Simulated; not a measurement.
# HNO2 (nitrous acid): levels of theory compared

Aim: a comparison of 6 runs (UHF/STO-3G, PBE/STO-3G, UPBE/STO-3G, r2SCAN0/STO-3G, wB97M-V/STO-3G, CCSDT(Q)/STO-3G) of HNO2 (nitrous acid). 

The calculation is run with an electronic-structure code.

54 further runs of the same task are left out: 1 that didn't finish, 53 set aside as unsound or not needed.

**Experimental background.**

Nitrous acid has planar trans and cis conformers, which need separate calculations. For the ideal gas at 0 K, a reference work gives formation enthalpies from the elements of $-17.37 \pm 0.32$ kcal/mol (trans) and $-16.85 \pm 0.32$ kcal/mol (cis) [1]. Another compilation gives $-78.66$ and $-76.57$ kJ/mol, respectively, for the gas [2]; these fit room temperature rather than 0 K, since the thermal shift makes the formation enthalpy more negative by roughly 6 kJ/mol. Both place trans lower, by $0.52$ kcal/mol [1] and $2.09$ kJ/mol [2]. Zero-point energy makes the 0 K formation enthalpies less negative than static reaction energies, by roughly 5 kcal/mol. The total dipole moment of the gas-phase cis conformer is compiled as $1.423$ D [4].

Infrared spectra were taken at 11 K in solid argon, on material sublimed from electron-irradiated ice and redeposited with the argon; both conformers were identified by comparison with literature band positions [3]. The trans lines include the O–H stretch at $3568.4$ cm$^{-1}$, the N=O stretch at $1688.1$ cm$^{-1}$ and, as the lower member of a close pair, the N–O–H bend at $1263.8$ cm$^{-1}$ [3]. For cis, the N=O stretch lies at $1632.8$ cm$^{-1}$ and the N–O stretch at $850.2$ cm$^{-1}$ [3]. These are anharmonic fundamentals of a molecule held in a matrix. A harmonic calculation should place the O–H stretch higher, by roughly 200 cm$^{-1}$, mostly through anharmonicity, with a smaller contribution from the lowering of this mode by argon.

Sources

[1] a printed reference work, on enthalpies of formation of small gas molecules
[2] a printed reference work, on thermochemical data and chemical exergy of inorganic compounds
[3] "VIZSLA -- Versatile Ice Zigzag Sublimation Setup for Laboratory Astrochemistry" (2021, arXiv:2107.00445)
[4] a printed reference work, on electric dipole moments of small molecules

The runs below aren't set against these values.

## 1. The structure to begin with

HNO2 has 4 atoms, charge 0, and is taken as a singlet. As SMILES, `O=NO`. The O3–N2 distance was set to 2.785 Å, away from the relaxed value. At this shape a bond of the SMILES string is far longer than usual.

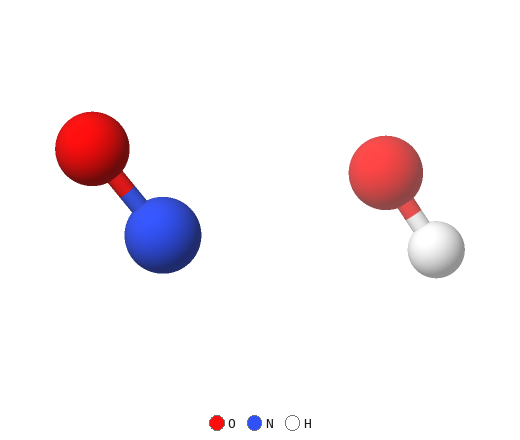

The structure, seen from a chosen angle (oxygen red, nitrogen blue, hydrogen white).

## 2. The energy at UHF/STO-3G (run 1)

The input, input.yaml:

```yaml
crystal:
  periodic: [false, false, false]
  atoms:
    - symbol: O
      position_ang: [1.101285, -0.781646, 2.363957]
    - symbol: "N"
      position_ang: [0.995895, -1.238756, 1.279927]
    - symbol: O
      position_ang: [-0.357270, 0.415910, -0.505360]
    - symbol: H
      position_ang: [-0.386730, -0.050180, -1.353230]
basis:
  gaussian:
    orbitals: STO-3G
magnetization:
  spin_polarized: true
  initial_magnetization: 0
hamiltonian:
  xc: hf
accuracy: high
```

Command:

```
$ dft run input.yaml --threads 1 --pin off --max-ram 2610MiB --events-out events.jsonl --progress --plain --runs-dir runs
```

Output:

```text
Warning: RAYON_NUM_THREADS=1 ignored (pool sized by the plan → 1); use --threads N
Functional definition: HF
  name "HF"
  exchange = exact_x
  correlation = 0
255 factors; integrals over basis functions are off by at most 2.3e-8 eV
mean field evaluation 1: about -5478.1800 eV, gradient 2.0e1 eV
mean field evaluation 2: about -5478.1987 eV, gradient 2.0e1 eV
mean field evaluation 4: about -5479.7081 eV, gradient 1.6e1 eV
mean field evaluation 8: about -5481.0168 eV, gradient 1.1e1 eV
mean field evaluation 16: about -5488.9644 eV, gradient 9.2e0 eV
mean field evaluation 32: about -5494.0461 eV, gradient 1.1e-2 eV
mean field evaluation 64: about -5486.3173 eV, gradient 4.6e0 eV
mean field evaluation 96: about -5494.0411 eV, gradient 4.1e-1 eV
mean field evaluation 128: about -5494.0158 eV, gradient 1.3e-1 eV
mean field evaluation 160: about -5493.8050 eV, gradient 4.6e-1 eV
mean field evaluation 192: about -5494.0437 eV, gradient 1.9e-2 eV
mean field evaluation 224: about -5493.6121 eV, gradient 2.3e0 eV
mean field evaluation 256: about -5493.7756 eV, gradient 2.2e-1 eV
mean field evaluation 288: about -5489.0608 eV, gradient 3.2e0 eV
mean field evaluation 320: about -5486.9277 eV, gradient 4.1e0 eV
mean field evaluation 352: about -5477.5128 eV, gradient 2.9e1 eV
mean field evaluation 384: about -5493.7748 eV, gradient 7.7e-2 eV
mean field -5494.05068893 eV, -201.9026388170 hartree, gradient 1.6e-8 eV, S^2 1.352475; 7 other end points of the search recorded, 0 dependent functions left out
reference -5494.05068893 eV, -201.9026388170 hartree; 12, 12 occupied and 4, 4 virtual orbitals, 255 factors
Total energy: -5494.05068893 eV, -201.9026388170 hartree
```

Wall time 0.34 s (1 thread of Intel Xeon Platinum 8559C (Emerald Rapids), shared host).

## 3. A single-point energy at PBE/STO-3G (run 2)

The input, molecule.yaml:

```yaml
crystal:
  periodic: [false, false, false]
  atoms:
    - {symbol: O, position_ang: [1.101285, -0.781646, 2.363957]}
    - {symbol: "N", position_ang: [0.995895, -1.238756, 1.279927]}
    - {symbol: O, position_ang: [-0.357270, 0.415910, -0.505360]}
    - {symbol: H, position_ang: [-0.386730, -0.050180, -1.353230]}
basis:
  gaussian:
    orbitals: STO-3G
hamiltonian:
  xc: {name: PBE}
accuracy: high
```

Command:

```
$ dft run molecule.yaml --threads 1 --pin off --max-ram 2610MiB --events-out events.jsonl --progress --plain --runs-dir runs
```

Output:

```text
Warning: RAYON_NUM_THREADS=1 ignored (pool sized by the plan → 1); use --threads N
Functional definition: PBE
  name "PBE"
  parameter kappa = 0.804
  parameter beta = 0.06672455060314922
  exchange = pbe_x(kappa = kappa, mu = beta*pi^2/3)
  correlation = pbe_c(beta = beta)
255 factors; integrals over basis functions are off by at most 2.3e-8 eV
mean field evaluation 1: about -5498.0203 eV, gradient 3.6e1 eV
mean field evaluation 2: about -5115.7946 eV, gradient 1.0e2 eV
mean field evaluation 4: about -5385.3704 eV, gradient 8.7e1 eV
mean field evaluation 8: about -5512.2373 eV, gradient 1.7e-1 eV
mean field evaluation 16: about -5490.9096 eV, gradient 8.2e1 eV
mean field evaluation 32: about -5512.0337 eV, gradient 5.5e-2 eV
mean field -5512.19638456 eV, -202.5694808316 hartree, gradient 6.1e-8 eV, S^2 0.000000; 4 other end points of the search recorded, 0 dependent functions left out
reference -5512.19638591 eV, -202.5694808814 hartree; 12, 12 occupied and 4, 4 virtual orbitals, 255 factors
Total energy: -5512.19638591 eV, -202.5694808814 hartree
```

Run time: 0.86 s. Hardware: 1 thread of Intel Xeon Platinum 8559C (Emerald Rapids), shared host.

## 4. A single-point energy at UPBE/STO-3G (run 3)

The input, molecule.yaml:

```yaml
crystal:
  periodic: [false, false, false]
  atoms:
    - {symbol: O, position_ang: [1.101285, -0.781646, 2.363957]}
    - {symbol: N, position_ang: [0.995895, -1.238756, 1.279927]}
    - {symbol: O, position_ang: [-0.357270, 0.415910, -0.505360]}
    - {symbol: H, position_ang: [-0.386730, -0.050180, -1.353230]}
basis:
  gaussian: {orbitals: STO-3G}
magnetization: {spin_polarized: true, initial_magnetization: 0}
hamiltonian: {xc: pbe}
accuracy: high
```

Command:

```
$ dft run molecule.yaml --threads 1 --pin off --max-ram 2610MiB --events-out events.jsonl --progress --plain --runs-dir runs
```

Output:

```text
Warning: RAYON_NUM_THREADS=1 ignored (pool sized by the plan → 1); use --threads N
[... 6 set-up lines as earlier in the session ...]
255 factors; integrals over basis functions are off by at most 2.3e-8 eV
mean field evaluation 1: about -5498.0203 eV, gradient 2.5e1 eV
mean field evaluation 2: about -5115.7946 eV, gradient 7.3e1 eV
mean field evaluation 4: about -5385.3704 eV, gradient 6.1e1 eV
mean field evaluation 8: about -5508.7850 eV, gradient 2.7e1 eV
mean field evaluation 16: about -5512.1964 eV, gradient 3.5e-6 eV
mean field evaluation 32: about -5497.2093 eV, gradient 2.5e1 eV
mean field evaluation 64: about -5512.6422 eV, gradient 5.9e-1 eV
mean field evaluation 96: about -5510.9345 eV, gradient 5.8e0 eV
mean field -5512.70219954 eV, -202.5880691893 hartree, gradient 3.1e-8 eV, S^2 0.848720; 11 other end points of the search recorded, 0 dependent functions left out
reference -5512.70220090 eV, -202.5880692395 hartree; 12, 12 occupied and 4, 4 virtual orbitals, 255 factors
Total energy: -5512.70220090 eV, -202.5880692395 hartree
```

Run time: 2.9 s. Hardware: 1 thread of Intel Xeon Platinum 8559C (Emerald Rapids), shared host; peak memory 0.12 GiB.

Runs 4 to 5 aren't shown in full; the table further down has their settings and results.

## 5. The energy at CCSDT(Q)/STO-3G (run 6)

The input, input.yaml:

```yaml
crystal:
  periodic: [false, false, false]
  atoms:
    - {symbol: O, position_ang: [1.101285, -0.781646, 2.363957]}
    - {symbol: "N", position_ang: [0.995895, -1.238756, 1.279927]}
    - {symbol: O, position_ang: [-0.357270, 0.415910, -0.505360]}
    - {symbol: H, position_ang: [-0.386730, -0.050180, -1.353230]}
basis:
  gaussian: {orbitals: STO-3G}
total_charge: 0
correlation: {method: ccsdt_q, frozen_orbitals: {H: 0, "N": 1, O: 1}}
accuracy: high
scf: {omitted_lower_state_checks: [cluster_reference, increment]}
```

Command:

```
$ dft run input.yaml --threads 1 --pin off --max-ram 2610MiB --events-out events.jsonl --progress --plain --runs-dir runs
```

Output:

```text
Warning: RAYON_NUM_THREADS=1 ignored (pool sized by the plan → 1); use --threads N
[... 15 lines left out ...]
3 core orbitals not correlated: weight in the atoms' cores, before any rotation towards them, 1.000 or more for the frozen orbitals, at most 0.000 for the correlated occupied ones
[... 114 lines left out ...]
WARN: these amplitudes may be one of several solutions (largest doubles amplitude 0.89, level shift 16.81 eV)
Total energy: -5498.30699400 eV, -202.0590551431 hartree
Checks for a lower state left out: cluster_reference, increment
```

It took 0.56 s on 1 thread of Intel Xeon Platinum 8559C (Emerald Rapids), shared host.

## 6. Overview of the runs

```
run            level  frozen core orbitals  energy (Eh)  wall time
  1       UHF/STO-3G                     –  -201.902639     0.34 s
  2       PBE/STO-3G                     –  -202.569481     0.86 s
  3      UPBE/STO-3G                     –  -202.588069      2.9 s
  4   r2SCAN0/STO-3G                     –  -202.620747      1.3 s
  5   wB97M-V/STO-3G                     –  -202.704278        6 s
  6  CCSDT(Q)/STO-3G                     3  -202.059055     0.56 s
```

## 7. What came out

| quantity | value |
| --- | --- |
| run 6: total energy | -202.05906 Eh |
| run 6: correlation energy (3 core orbitals frozen) | -418.9 mEh |
| run 6: T1 diagnostic | 0.028 |

**Reading.** Totals of different functionals can't be ranked against each other. In run 6 the log says that unrestricted orbitals would lower the reference, so the values rest on an unstable closed-shell determinant (other closed-shell runs at this shape may share the fault). In runs 1, 2, 3, 4, 5, 6 the basis is minimal, so the values are rough. In runs 2, 4, 5 a closed-shell determinant meets a far-stretched bond, which it describes badly. Spin contamination of the reference: run 1 ⟨S²⟩ = 1.35, run 3 ⟨S²⟩ = 0.85. Where it is this large, the reference is a mixture of spin states, and values that rest on it are in doubt. All runs together took 12 s, the longest 6 s.
